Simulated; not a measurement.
# Sn: a two-dimensional strain map, part 2 of 2

This session takes Sn and sets out to map the energy over biaxial and axial strain.

DFT r2SCAN, scalar-relativistic, plane waves, PAW.

## (13) p = -0.080, q = 0.040

File input.yaml:

```yaml
crystal:
  lattice:
    - [0.0, 2.985952, 3.375424]
    - [2.985952, 0.0, 3.375424]
    - [2.985952, 2.985952, 0.0]
  atoms:
    - { symbol: Sn, position: [0.5, 0.5, 0.5] }
    - { symbol: Sn, position: [0.75, 0.75, 0.75] }
basis:
  ecutwfc: 500
kpoints:
  mp_grid: { grid: [12, 12, 12] }
hamiltonian:
  xc: r2scan
scf:
  occupations: { method: gaussian, width: 0.15 }
output:
  forces: true
  stress: true
  eigenvalues: true
```

Run with:

```sh
> dft run input.yaml --threads 1 --pin off --max-ram 2560MiB --backend cpu --events-out ev --progress --plain --runs-dir out
```

The program printed, cut to the lines that bear on the results:

```text
[...]
SCF converged after 6 iterations
Free energy (F): -12076.911981 eV
[...]
E sigma→0 (E₀):  -12076.911146 eV
Entropy (-TS):   -0.001670 eV (-0.835 meV/atom)
Fermi energy:    9.714632 eV
[...]
--- Forces (eV/Å), atoms counted from 1 ---
  atom   1  Sn    -0.00000000     0.00000000     0.00000000
  atom   2  Sn     0.00000000     0.00000000    -0.00000000
[...]
--- Stress (GPa, compression-positive) ---
       11.761450       0.000000      -0.000000
        0.000000      11.761450      -0.000000
       -0.000000      -0.000000       6.417888
  P = ⅓ Tr σ = 9.9803 GPa (99.803 kbar)
--- Band table (eV; the first three rows and the last of 163) ---
  k-point 0: bands = ["-13.2876", "-13.2876", "-13.2136", "-13.2009", "-13.1591", "-12.8041", "-12.7334", "-12.7208", "-12.7208", "-12.6981", "-2.5482", "8.7966", "9.8827", "9.8827", "9.9743", "11.6151", "11.6151", "12.1605"]
[...]
```

Run time: 43 s. Hardware: 1 thread of Intel Xeon at 2.50GHz (Skylake/Cascade Lake), shared host; peak memory 0.66 GiB.

## (14) At p = -0.040, q = -0.080

input.yaml, as its differences from that of step 13:

```diff
@@ -2,5 +2,5 @@
   lattice:
-    - [0.0, 2.985952, 3.375424]
-    - [2.985952, 0.0, 3.375424]
-    - [2.985952, 2.985952, 0.0]
+    - [0.0, 3.115776, 2.985952]
+    - [3.115776, 0.0, 2.985952]
+    - [3.115776, 3.115776, 0.0]
   atoms:
```

Run with:

```sh
> dft run input.yaml --threads 1 --pin off --max-ram 2560MiB --backend cpu --events-out ev --progress --plain --runs-dir out
```

The program printed, cut to the lines that bear on the results:

```text
Warning: RAYON_NUM_THREADS=1 ignored (pool sized by the plan → 1); use --threads N
[...]
[... 3 set-up lines as earlier in the session ...]
[...]
Crystal: 2 atoms, lattice volume = 57.976 Å³
Basis set: ecut = 500 eV, 1455 PW (Γ), exchange–correlation on 128×128×144 points (64 copies of the dense FFT grid, shifted against one another)
[...]
  atom   2  Sn     0.00000000     0.00000000     0.00000000
[...]
--- Stress (GPa, compression-positive) ---
       13.385998       0.000000       0.000000
        0.000000      13.385998      -0.000000
        0.000000      -0.000000      14.584333
  P = ⅓ Tr σ = 13.7854 GPa (137.854 kbar)
--- Band table (eV; the first three rows and the last of 163) ---
  k-point 0: bands = ["-12.8596", "-12.8260", "-12.8260", "-12.7571", "-12.7364", "-12.2657", "-12.2657", "-12.2307", "-12.2175", "-12.1982", "-2.3234", "9.9854", "9.9854", "10.3093", "10.9781", "12.1581", "12.3544", "12.3544"]
[...]
```

It took 39 s on 1 thread of Intel Xeon at 2.50GHz (Skylake/Cascade Lake), shared host; peak memory 0.63 GiB.

## (15) Point p = -0.040, q = 0.000

input.yaml, as its differences from that of step 14:

```diff
@@ -2,4 +2,4 @@
   lattice:
-    - [0.0, 3.115776, 2.985952]
-    - [3.115776, 0.0, 2.985952]
+    - [0.0, 3.115776, 3.2456]
+    - [3.115776, 0.0, 3.2456]
     - [3.115776, 3.115776, 0.0]
```

Run with:

```sh
> dft run input.yaml --threads 1 --pin off --max-ram 2560MiB --backend cpu --events-out ev --progress --plain --runs-dir out
```

The program printed, cut to the lines that bear on the results:

```text
[...]
SCF converged after 6 iterations
Free energy (F): -12077.129148 eV
[...]
E sigma→0 (E₀):  -12077.128961 eV
Entropy (-TS):   -0.000375 eV (-0.187 meV/atom)
Fermi energy:    9.013965 eV
[...]
--- Forces (eV/Å), atoms counted from 1 ---
  atom   1  Sn    -0.00000000    -0.00000000     0.00000000
  atom   2  Sn    -0.00000000    -0.00000000     0.00000000
[...]
--- Stress (GPa, compression-positive) ---
        7.108872       0.000000       0.000000
        0.000000       7.108872       0.000000
        0.000000      -0.000000       5.502106
  P = ⅓ Tr σ = 6.5733 GPa (65.733 kbar)
--- Band table (eV; the first three rows and the last of 163) ---
  k-point 0: bands = ["-13.8150", "-13.8150", "-13.7914", "-13.7372", "-13.7247", "-13.3499", "-13.3226", "-13.3226", "-13.3106", "-13.2963", "-2.8750", "8.6441", "8.9652", "8.9652", "9.0917", "11.0152", "11.0152", "11.2002"]
[...]
```

It took 45 s on 1 thread of Intel Xeon at 2.50GHz (Skylake/Cascade Lake), shared host; peak memory 0.69 GiB.

## (16) p = -0.040, q = 0.080

input.yaml, as its differences from that of step 15:

```diff
@@ -2,4 +2,4 @@
   lattice:
-    - [0.0, 3.115776, 3.2456]
-    - [3.115776, 0.0, 3.2456]
+    - [0.0, 3.115776, 3.505248]
+    - [3.115776, 0.0, 3.505248]
     - [3.115776, 3.115776, 0.0]
```

Run with:

```sh
> dft run input.yaml --threads 1 --pin off --max-ram 2560MiB --backend cpu --events-out ev --progress --plain --runs-dir out
```

The program printed, cut to the lines that bear on the results:

```text
[...]
SCF converged after 6 iterations
Free energy (F): -12077.186306 eV
[...]
E sigma→0 (E₀):  -12077.185573 eV
Entropy (-TS):   -0.001466 eV (-0.733 meV/atom)
Fermi energy:    7.914313 eV
[...]
--- Forces (eV/Å), atoms counted from 1 ---
  atom   1  Sn     0.00000000     0.00000000     0.00000000
  atom   2  Sn     0.00000000     0.00000000     0.00000000
[...]
--- Stress (GPa, compression-positive) ---
        3.432043       0.000000       0.000000
        0.000000       3.432043       0.000000
        0.000000       0.000000      -1.488308
  P = ⅓ Tr σ = 1.7919 GPa (17.919 kbar)
--- Band table (eV; the first three rows and the last of 163) ---
  k-point 0: bands = ["-14.6627", "-14.6627", "-14.6157", "-14.5928", "-14.5739", "-14.3109", "-14.2710", "-14.2465", "-14.2465", "-14.2379", "-3.3200", "7.1962", "7.3605", "8.1344", "8.1344", "9.9217", "9.9217", "10.4439"]
[...]
```

It took 42 s on 1 thread of Intel Xeon at 2.50GHz (Skylake/Cascade Lake), shared host; peak memory 0.7 GiB.

## (17) Point p = 0.000, q = -0.040

input.yaml, as its differences from that of step 16:

```diff
@@ -2,5 +2,5 @@
   lattice:
-    - [0.0, 3.115776, 3.505248]
-    - [3.115776, 0.0, 3.505248]
-    - [3.115776, 3.115776, 0.0]
+    - [0.0, 3.2456, 3.115776]
+    - [3.2456, 0.0, 3.115776]
+    - [3.2456, 3.2456, 0.0]
   atoms:
```

Run with:

```sh
> dft run input.yaml --threads 1 --pin off --max-ram 2560MiB --backend cpu --events-out ev --progress --plain --runs-dir out
```

The program printed, cut to the lines that bear on the results:

```text
[...]
SCF converged after 6 iterations
Free energy (F): -12077.214863 eV
[...]
E sigma→0 (E₀):  -12077.214598 eV
Entropy (-TS):   -0.000529 eV (-0.265 meV/atom)
Fermi energy:    8.378275 eV
[...]
--- Forces (eV/Å), atoms counted from 1 ---
  atom   1  Sn     0.00000000     0.00000000     0.00000000
  atom   2  Sn     0.00000000     0.00000000     0.00000000
[...]
--- Stress (GPa, compression-positive) ---
        3.416121       0.000000       0.000000
        0.000000       3.416121       0.000000
        0.000000       0.000000       4.769009
  P = ⅓ Tr σ = 3.8671 GPa (38.671 kbar)
--- Band table (eV; the first three rows and the last of 163) ---
  k-point 0: bands = ["-14.2782", "-14.2565", "-14.2565", "-14.1993", "-14.1887", "-13.8434", "-13.8434", "-13.8212", "-13.8169", "-13.8051", "-3.1286", "8.2000", "8.2000", "8.2194", "8.4854", "10.3942", "10.5809", "10.5809"]
[...]
```

Run time: 45 s. Hardware: 1 thread of Intel Xeon at 2.50GHz (Skylake/Cascade Lake), shared host; peak memory 0.7 GiB.

## (18) p = 0.000, q = 0.040

input.yaml, as its differences from that of step 17:

```diff
@@ -2,4 +2,4 @@
   lattice:
-    - [0.0, 3.2456, 3.115776]
-    - [3.2456, 0.0, 3.115776]
+    - [0.0, 3.2456, 3.375424]
+    - [3.2456, 0.0, 3.375424]
     - [3.2456, 3.2456, 0.0]
```

Run with:

```sh
> dft run input.yaml --threads 1 --pin off --max-ram 2560MiB --backend cpu --events-out ev --progress --plain --runs-dir out
```

The program printed, cut to the lines that bear on the results:

```text
Warning: RAYON_NUM_THREADS=1 ignored (pool sized by the plan → 1); use --threads N
[...]
[... 3 set-up lines as earlier in the session ...]
[...]
Crystal: 2 atoms, lattice volume = 71.113 Å³
Basis set: ecut = 500 eV, 1849 PW (Γ), exchange–correlation on 144×144×144 points (64 copies of the dense FFT grid, shifted against one another)
[...]
  atom   2  Sn     0.00000000    -0.00000000    -0.00000000
[...]
--- Stress (GPa, compression-positive) ---
        0.296799       0.000000       0.000000
        0.000000       0.296799      -0.000000
        0.000000      -0.000000      -1.166439
  P = ⅓ Tr σ = -0.1909 GPa (-1.909 kbar)
--- Band table (eV; the first three rows and the last of 163) ---
  k-point 0: bands = ["-15.1307", "-15.1307", "-15.1162", "-15.0701", "-15.0651", "-14.7904", "-14.7718", "-14.7691", "-14.7691", "-14.7588", "-3.5987", "6.5966", "7.0779", "7.3582", "7.3582", "9.4259", "9.4259", "9.6017"]
[...]
```

Wall time 50 s (1 thread of Intel Xeon at 2.50GHz (Skylake/Cascade Lake), shared host); peak memory 0.7 GiB.

## (19) Point p = 0.040, q = -0.080

input.yaml, as its differences from that of step 18:

```diff
@@ -2,5 +2,5 @@
   lattice:
-    - [0.0, 3.2456, 3.375424]
-    - [3.2456, 0.0, 3.375424]
-    - [3.2456, 3.2456, 0.0]
+    - [0.0, 3.375424, 2.985952]
+    - [3.375424, 0.0, 2.985952]
+    - [3.375424, 3.375424, 0.0]
   atoms:
```

Run with:

```sh
> dft run input.yaml --threads 1 --pin off --max-ram 2560MiB --backend cpu --events-out ev --progress --plain --runs-dir out
```

The program printed, cut to the lines that bear on the results:

```text
[...]
SCF converged after 6 iterations
Free energy (F): -12077.200977 eV
[...]
E sigma→0 (E₀):  -12077.200072 eV
Entropy (-TS):   -0.001809 eV (-0.905 meV/atom)
Fermi energy:    7.861803 eV
[...]
--- Forces (eV/Å), atoms counted from 1 ---
  atom   1  Sn    -0.00000000    -0.00000000     0.00000000
  atom   2  Sn     0.00000000    -0.00000000    -0.00000000
[...]
--- Stress (GPa, compression-positive) ---
        0.596448       0.000000      -0.000000
        0.000000       0.596448      -0.000000
       -0.000000      -0.000000       3.919990
  P = ⅓ Tr σ = 1.7043 GPa (17.043 kbar)
--- Band table (eV; the first three rows and the last of 163) ---
  k-point 0: bands = ["-14.6851", "-14.6268", "-14.6268", "-14.5960", "-14.5695", "-14.2919", "-14.2919", "-14.2787", "-14.2281", "-14.2166", "-3.3163", "7.3931", "7.5659", "7.5659", "8.3316", "9.7326", "10.2937", "10.2937"]
[...]
```

Run time: 41 s. Hardware: 1 thread of Intel Xeon at 2.50GHz (Skylake/Cascade Lake), shared host; peak memory 0.7 GiB.

## (20) p = 0.040, q = 0.000

input.yaml, as its differences from that of step 19:

```diff
@@ -2,4 +2,4 @@
   lattice:
-    - [0.0, 3.375424, 2.985952]
-    - [3.375424, 0.0, 2.985952]
+    - [0.0, 3.375424, 3.2456]
+    - [3.375424, 0.0, 3.2456]
     - [3.375424, 3.375424, 0.0]
```

Run with:

```sh
> dft run input.yaml --threads 1 --pin off --max-ram 2560MiB --backend cpu --events-out ev --progress --plain --runs-dir out
```

The program printed, cut to the lines that bear on the results:

```text
[...]
SCF converged after 7 iterations
Free energy (F): -12077.255744 eV
[...]
E sigma→0 (E₀):  -12077.254906 eV
Entropy (-TS):   -0.001674 eV (-0.837 meV/atom)
Fermi energy:    6.766984 eV
[...]
--- Forces (eV/Å), atoms counted from 1 ---
  atom   1  Sn    -0.00000000     0.00000000     0.00000000
  atom   2  Sn     0.00000000    -0.00000000     0.00000000
[...]
--- Stress (GPa, compression-positive) ---
       -2.099687       0.000000       0.000000
        0.000000      -2.099687       0.000000
        0.000000       0.000000      -0.842104
  P = ⅓ Tr σ = -1.6805 GPa (-16.805 kbar)
--- Band table (eV; the first three rows and the last of 163) ---
  k-point 0: bands = ["-15.5406", "-15.5275", "-15.5275", "-15.4807", "-15.4768", "-15.2232", "-15.2232", "-15.2164", "-15.2025", "-15.2023", "-3.8162", "5.8461", "6.7093", "6.7093", "6.9605", "8.8886", "9.0649", "9.0649"]
[...]
```

Run time: 45 s. Hardware: 1 thread of Intel Xeon at 2.50GHz (Skylake/Cascade Lake), shared host; peak memory 0.71 GiB.

## (21) p = 0.040, q = 0.080

input.yaml, as its differences from that of step 20:

```diff
@@ -2,4 +2,4 @@
   lattice:
-    - [0.0, 3.375424, 3.2456]
-    - [3.375424, 0.0, 3.2456]
+    - [0.0, 3.375424, 3.505248]
+    - [3.375424, 0.0, 3.505248]
     - [3.375424, 3.375424, 0.0]
```

Run with:

```sh
> dft run input.yaml --threads 1 --pin off --max-ram 2560MiB --backend cpu --events-out ev --progress --plain --runs-dir out
```

The program printed, cut to the lines that bear on the results:

```text
[...]
SCF converged after 7 iterations
Free energy (F): -12077.150727 eV
[...]
E sigma→0 (E₀):  -12077.149657 eV
Entropy (-TS):   -0.002140 eV (-1.070 meV/atom)
Fermi energy:    5.852645 eV
[...]
--- Forces (eV/Å), atoms counted from 1 ---
  atom   1  Sn    -0.00000000    -0.00000000     0.00000000
  atom   2  Sn     0.00000000     0.00000000     0.00000000
[...]
--- Stress (GPa, compression-positive) ---
       -3.420010       0.000000       0.000000
        0.000000      -3.420010       0.000000
        0.000000       0.000000      -4.661180
  P = ⅓ Tr σ = -3.8337 GPa (-38.337 kbar)
--- Band table (eV; the first three rows and the last of 163) ---
  k-point 0: bands = ["-16.3005", "-16.3005", "-16.2924", "-16.2538", "-16.2538", "-16.0523", "-16.0458", "-16.0350", "-16.0350", "-16.0336", "-4.2217", "4.4509", "5.7632", "6.0083", "6.0083", "8.0612", "8.0612", "8.2270"]
[...]
```

Run time: 49 s. Hardware: 1 thread of Intel Xeon at 2.50GHz (Skylake/Cascade Lake), shared host; peak memory 0.73 GiB.

## (22) Point p = 0.080, q = -0.040

input.yaml, as its differences from that of step 21:

```diff
@@ -2,5 +2,5 @@
   lattice:
-    - [0.0, 3.375424, 3.505248]
-    - [3.375424, 0.0, 3.505248]
-    - [3.375424, 3.375424, 0.0]
+    - [0.0, 3.505248, 3.115776]
+    - [3.505248, 0.0, 3.115776]
+    - [3.505248, 3.505248, 0.0]
   atoms:
```

Run with:

```sh
> dft run input.yaml --threads 1 --pin off --max-ram 2560MiB --backend cpu --events-out ev --progress --plain --runs-dir out
```

The program printed, cut to the lines that bear on the results:

```text
Warning: RAYON_NUM_THREADS=1 ignored (pool sized by the plan → 1); use --threads N
[...]
[... 3 set-up lines as earlier in the session ...]
[...]
Crystal: 2 atoms, lattice volume = 76.566 Å³
Basis set: ecut = 500 eV, 1979 PW (Γ), exchange–correlation on 144×144×160 points (64 copies of the dense FFT grid, shifted against one another)
[...]
  atom   2  Sn     0.00000000     0.00000000     0.00000000
[...]
--- Stress (GPa, compression-positive) ---
       -3.874152       0.000000       0.000000
        0.000000      -3.874152       0.000000
        0.000000       0.000000      -0.673913
  P = ⅓ Tr σ = -2.8074 GPa (-28.074 kbar)
--- Band table (eV; the first three rows and the last of 163) ---
  k-point 0: bands = ["-15.8983", "-15.8634", "-15.8634", "-15.8312", "-15.8225", "-15.6154", "-15.6154", "-15.6150", "-15.5718", "-15.5564", "-3.9777", "5.1342", "6.1715", "6.1715", "6.8494", "8.2969", "8.8240", "8.8240"]
[...]
```

Wall time 49 s (1 thread of Intel Xeon at 2.50GHz (Skylake/Cascade Lake), shared host); peak memory 0.74 GiB.

## (23) At p = 0.080, q = 0.040

input.yaml, as its differences from that of step 22:

```diff
@@ -2,4 +2,4 @@
   lattice:
-    - [0.0, 3.505248, 3.115776]
-    - [3.505248, 0.0, 3.115776]
+    - [0.0, 3.505248, 3.375424]
+    - [3.505248, 0.0, 3.375424]
     - [3.505248, 3.505248, 0.0]
@@ -20 +20,5 @@
   eigenvalues: true
+  write_density: true
+  write_potential: true
+  elf: true
+  volumetric_format: npy
```

Run with:

```sh
> dft run input.yaml --threads 1 --pin off --max-ram 2560MiB --backend cpu --events-out ev --progress --plain --runs-dir out
```

The program printed, cut to the lines that bear on the results:

```text
[...]
SCF converged after 7 iterations
Free energy (F): -12077.070014 eV
[...]
E sigma→0 (E₀):  -12077.068764 eV
Entropy (-TS):   -0.002502 eV (-1.251 meV/atom)
Fermi energy:    5.433807 eV
[...]
--- Forces (eV/Å), atoms counted from 1 ---
  atom   1  Sn    -0.00000000     0.00000000     0.00000000
  atom   2  Sn    -0.00000000     0.00000000     0.00000000
[...]
--- Stress (GPa, compression-positive) ---
       -4.958411       0.000000       0.000000
        0.000000      -4.958411       0.000000
        0.000000       0.000000      -3.863489
  P = ⅓ Tr σ = -4.5934 GPa (-45.934 kbar)
--- Band table (eV; the first three rows and the last of 163) ---
  k-point 0: bands = ["-16.6634", "-16.6563", "-16.6563", "-16.6189", "-16.6184", "-16.4341", "-16.4323", "-16.4323", "-16.4214", "-16.4155", "-4.4103", "3.8052", "5.4548", "5.4548", "5.6759", "7.5931", "7.7585", "7.7585"]
[...]
```

Run time: 75 s. Hardware: 1 thread of Intel Xeon at 2.50GHz (Skylake/Cascade Lake), shared host; peak memory 0.75 GiB.

Axes a, b and c in the maps are those of this run's conventional cell (a, b, c = 4.957, 4.957, 6.751 Å).

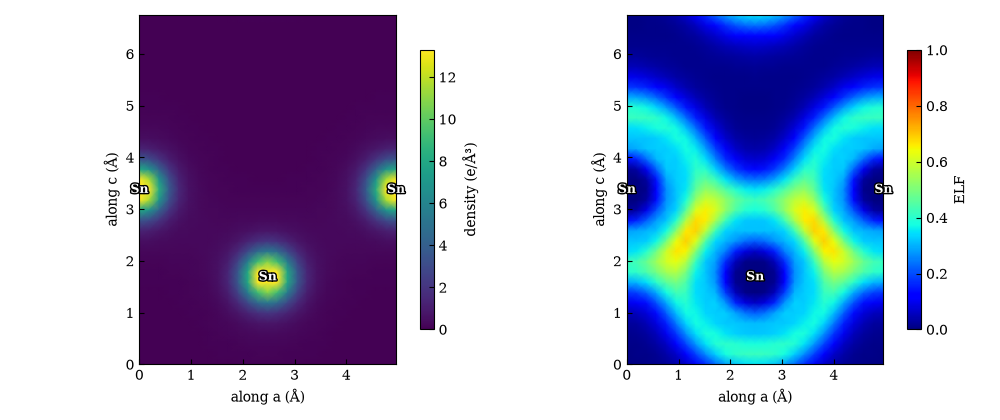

Density (left) and ELF (right) in a lattice plane of the grid's cell (edges 4.96 and 6.75 Å, at 0.000 of the third edge), which holds Sn. Only atoms in the plane are labelled; the density scale stops at 13.29 e/Å³. Both are smooth fields of the valence electrons: close to the nuclei they are not physical.

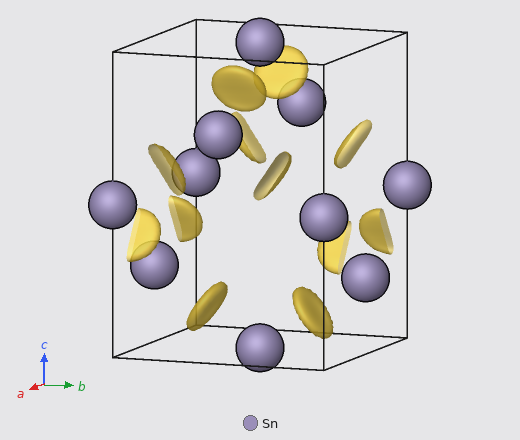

Surface of ELF = 0.63, drawn in one cell.

Outside the cores ELF peaks at 0.69 on the Sn–Sn line, 1.5 Å from Sn.

## (24) Results of the scan

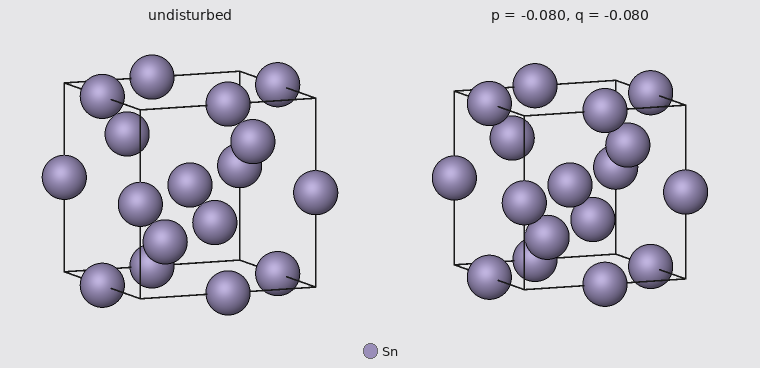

The undisturbed cell and the costliest point of the scan, at one scale, with neighbouring cells.

Energy above the undisturbed cell in meV/atom; points alike by symmetry are filled in, and a dash was not computed:

```
 p \ q  -0.080  -0.040  0.000  0.040  0.080
-0.080   497.9   347.6  242.9  178.5  148.1
-0.040   225.8       –   69.9      –   41.3
 0.000    82.2    27.0    0.0   -1.7   18.8
 0.040    34.0       –    6.6      –   59.1
 0.080    55.4    53.2   68.4   99.5  144.7
```

Pressure in GPa:

| p \ q | -0.080 | -0.040 | 0.000 | 0.040 | 0.080 |
| --- | --- | --- | --- | --- | --- |
| -0.080 | 24.2 | 18.5 | 13.8 | 10.0 | 6.9 |
| -0.040 | 13.8 | – | 6.6 | – | 1.8 |
| 0.000 | 6.6 | 3.9 | 1.6 | -0.2 | -1.6 |
| 0.040 | 1.7 | – | -1.7 | – | -3.8 |
| 0.080 | -1.6 | -2.8 | -3.8 | -4.6 | -5.2 |

Gap on the mesh in eV:

```
 p \ q  -0.080  -0.040  0.000  0.040  0.080
-0.080    0.32    0.16   0.00   0.00   0.00
-0.040    0.00       –   0.13      –   0.00
 0.000    0.00    0.25   0.00   0.00   0.00
 0.040    0.00       –   0.00      –   0.00
 0.080    0.00    0.00   0.00   0.00   0.00
```

Where the gap reads zero, the mesh chosen for the insulator is on the coarse side.

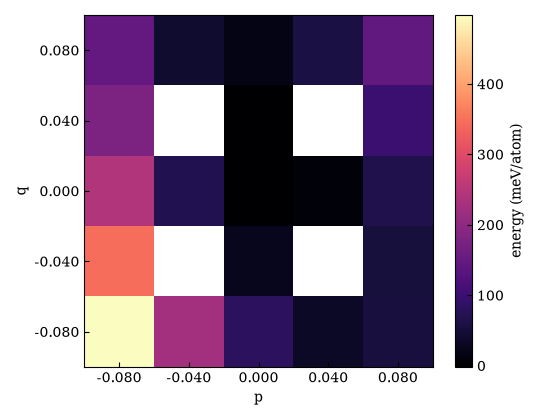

The energy map; blank cells were not computed.

## (25) Results

What follows sums up all 2 parts.

```
                         quantity                                        value
                    highest point  497.9 meV/atom at (p, q) = (-0.080, -0.080)
lowest point away from the origin              -1.7 meV/atom at (0.000, 0.040)
```

In words: Of the points run, the lowest is (0.000, 0.040), 1.7 meV/atom below the undisturbed cell, which was taken as given and not relaxed at this level. At |p| = |q| = 0.080, points where p and q have the same sign cost 321.3 meV/atom on average, those of opposite sign 101.8: stretching in the plane is cheaper with a contraction along z. The gap on the mesh runs from 0.00 to 0.32 eV over the map.

Spin-orbit coupling is left out, though the cell holds Sn; it can move the gap. Counted by bands, a gap of 0.02 to 0.03 eV stays open on the mesh in 2 runs that read as metallic: the smearing reaches across it.
